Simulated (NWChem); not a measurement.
# C4H4O (furan) at M06-2X/STO-3G

What is the vertical ionisation energy of C4H4O (furan) at M06-2X/STO-3G? 

The results are computed with NWChem 7.3.0.

**Experimental background.**

Furan is a planar aromatic ring of four carbon atoms and one oxygen, with C₂ᵥ symmetry. The atoms are numbered from oxygen, so that C2 and C5 are the α carbons and C3 and C4 the β carbons.

A compiled substitution structure from microwave spectroscopy has C–O bonds of 1.362 Å, C2–C3 bonds of 1.361 Å, a C3–C4 bond of 1.431 Å and a C–O–C angle of 106.6° [6]. Substitution lengths contain residual vibrational effects and can differ from equilibrium ones by a few thousandths of an ångström. The C3–C4 bond is clearly the longest in the ring, but the 0.001 Å between C–O and C2–C3 does not settle their order at equilibrium. The electric dipole moment is given in a reference work as 0.66 D [5].

The first ionisation energy is listed in reference works as 8.88 eV [2] and 8.883 eV [3], which are the same to within rounding. A compiled O 1s binding energy from X-ray photoelectron spectroscopy is 539.4 ± 0.2 eV [4].

At the carbon K-edge, the static X-ray absorption spectrum of un-pumped furan gas, taken in transmission with an attosecond high-harmonic source, has a double peak at about 285.6 and 286.5 eV [7]. The two peaks are assigned to C 1s → π* transitions of the two inequivalent kinds of carbon [7]. They are excitation energies, to be compared with core-excited states and not with C 1s ionisation energies. Their separation is about 0.9 eV.

Positrons bind to the molecule with an energy of 52 ± 5 meV, derived from the shift of the C–H stretch resonance in the energy-resolved annihilation spectrum of the gas [1].

Sources

[1] "Positron annihilation and binding in aromatic and other ring molecules" (2023, arXiv:2312.02779)
[2] a printed reference work, on atmospheric pressure photoionization in mass spectrometry
[3] a printed reference work, on ionisation energies and formation enthalpies of molecules
[4] a printed reference work, on core-level binding energies of small gas molecules
[5] a printed reference work, on electric dipole moments of carbon-containing molecules
[6] a printed reference work, on microwave structures of aromatic five-membered ring molecules
[7] "Non-Adiabatic Electronic and Vibrational Ring-Opening Dynamics resolved with Attosecond Core-Level Spectroscopy" (2022, arXiv:2209.04330)

This is context; the session makes no direct comparison.

## 1. The structure to begin with

The species is C4H4O (9 atoms), meant as a singlet with charge 0. As SMILES, `c1ccoc1`. Geometry: relaxed at PBE0-D4/def2-TZVP.

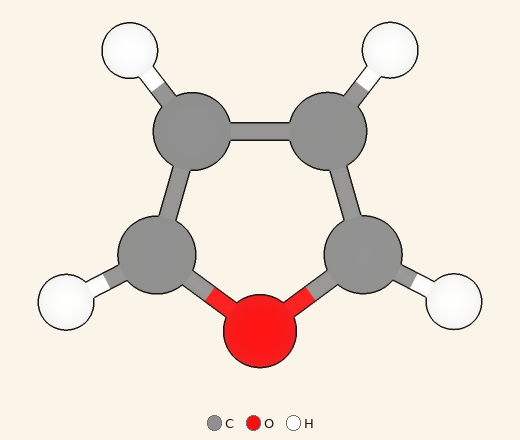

Viewed from a chosen angle; carbon grey, oxygen red, hydrogen white.

## 2. A single-point energy at M06-2X/STO-3G

The input, geom.nw:

```
START geom
memory total 2200 mb
GEOMETRY noautosym nocenter noautoz
  C      0.281100     0.977400    -0.084000
  C      0.817600    -0.248800    -0.579600
  C     -0.000500    -1.224800    -0.122600
  O     -1.001000    -0.697400     0.616400
  C     -0.817300     0.641100     0.630900
  H      0.663600     1.973100    -0.240900
  H      1.694300    -0.382300    -1.192800
  H     -0.006600    -2.296600    -0.230700
  H     -1.542600     1.212000     1.186300
END
BASIS spherical bse
  * library STO-3G
END
DFT
  xc m06-2x
  grid fine
  convergence energy 1e-08
  iterations 100
  mulliken
  print low
END
TASK dft energy
```

On the command line:

```sh
$ nwchem geom.nw > geom.out
```

Output:

```text
[...]
 d= 0,ls=0.0,diis     1   -227.0520160954 -3.89D+02  2.52D-02  2.57D-01     0.5
[...]
 d= 0,ls=0.0,diis     9   -227.0966767080 -1.73D-09  2.94D-06  3.23D-09     3.5
         Total DFT energy =     -227.096676708009
      One electron energy =     -628.642745990545
           Coulomb energy =      271.567642932069
    Exchange-Corr. energy =      -31.813229262225
 Nuclear repulsion energy =      161.791655612691
[...]
      Total Density - Mulliken Population Analysis
     ---------------------------------------------
    Atom       Charge   Shell Charges
 -----------   ------   -------------------------------------------------------
    1 C    6     6.12   1.99  1.13  3.00
    2 C    6     6.12   1.99  1.13  3.00
    3 C    6     5.99   1.99  1.12  2.88
    4 O    8     8.15   2.00  1.81  4.34
    5 C    6     5.99   1.99  1.12  2.88
    6 H    1     0.92   0.92
    7 H    1     0.92   0.92
    8 H    1     0.91   0.91
    9 H    1     0.91   0.91
[...]
```

Run time: 4.2 s. Hardware: 1 thread of Intel Xeon 6975P-C (Granite Rapids), shared host; peak memory 0.11 GiB.

## 3. The doublet cation at the same level

The input, input.nw:

```
start input
memory stack 880 mb heap 220 mb global 1100 mb
charge 1

geometry noautosym nocenter noautoz
  C      0.281100     0.977400    -0.084000
  C      0.817600    -0.248800    -0.579600
  C     -0.000500    -1.224800    -0.122600
  O     -1.001000    -0.697400     0.616400
  C     -0.817300     0.641100     0.630900
  H      0.663600     1.973100    -0.240900
  H      1.694300    -0.382300    -1.192800
  H     -0.006600    -2.296600    -0.230700
  H     -1.542600     1.212000     1.186300
end

basis "ao basis" spherical bse
  * library STO-3G
end

dft
  xc m06-2x
  mult 2
  grid fine
  convergence energy 1e-08
  iterations 100
  mulliken
  noprint "final vectors analysis"
end

task dft
```

On the command line:

```sh
$ nwchem input.nw > input.out
```

Output:

```text
[...]
          Wavefunction type:  spin polarized.
          No. of atoms     :     9
          No. of electrons :    35
[...]
          Charge           :     1
          Spin multiplicity:     2
[...]
          AO basis - number of functions:    29
[...]
              XC Information
              --------------
                       M06-2X Method XC Functional
                     Hartree-Fock (Exact) Exchange  0.540
                        M06-2X Exchange Functional  1.000
                      M06-2X Correlation Potential  1.000
[...]
 d= 0,ls=0.0,diis     1   -226.7216127402 -3.89D+02  2.09D-02  1.40D-01     0.7
[...]
 d= 0,ls=0.0,diis     9   -226.8067451950 -5.82D-09  1.96D-06  8.88D-10     5.6
[...]
         Total DFT energy =     -226.806745195033
      One electron energy =     -617.559732159360
           Coulomb energy =      260.281399298378
    Exchange-Corr. energy =      -31.320067946742
 Nuclear repulsion energy =      161.791655612691
[...]
      Total Density - Mulliken Population Analysis
     ---------------------------------------------
    Atom       Charge   Shell Charges
 -----------   ------   -------------------------------------------------------
    1 C    6     6.03   1.99  1.16  2.88
    2 C    6     6.03   1.99  1.16  2.88
    3 C    6     5.83   1.99  1.18  2.66
    4 O    8     8.08   2.00  1.82  4.26
    5 C    6     5.83   1.99  1.18  2.66
    6 H    1     0.81   0.81
    7 H    1     0.81   0.81
    8 H    1     0.79   0.79
    9 H    1     0.79   0.79
[...]
      <S2> =      0.7624 (Exact =     0.7500)
[...]
```

Wall time 6.3 s (1 thread of Intel Xeon 6975P-C (Granite Rapids), shared host); peak memory 0.11 GiB.

## 4. Summary of results

At M06-2X/STO-3G:

| quantity | value |
| --- | --- |
| singlet C4H4O: total energy | -227.09668 Eh |
| doublet cation: total energy | -226.80675 Eh |
| doublet cation: ⟨S²⟩ | 0.762 |
| vertical ionisation energy (to the doublet cation) | 7.889 eV |

Removing an electron at fixed nuclei costs 7.89 eV (761 kJ/mol). In a minimal basis such a difference can be off by several eV, whatever the method. Mulliken charges (singlet C4H4O) run from -0.15 on O4 to +0.09 on H8.
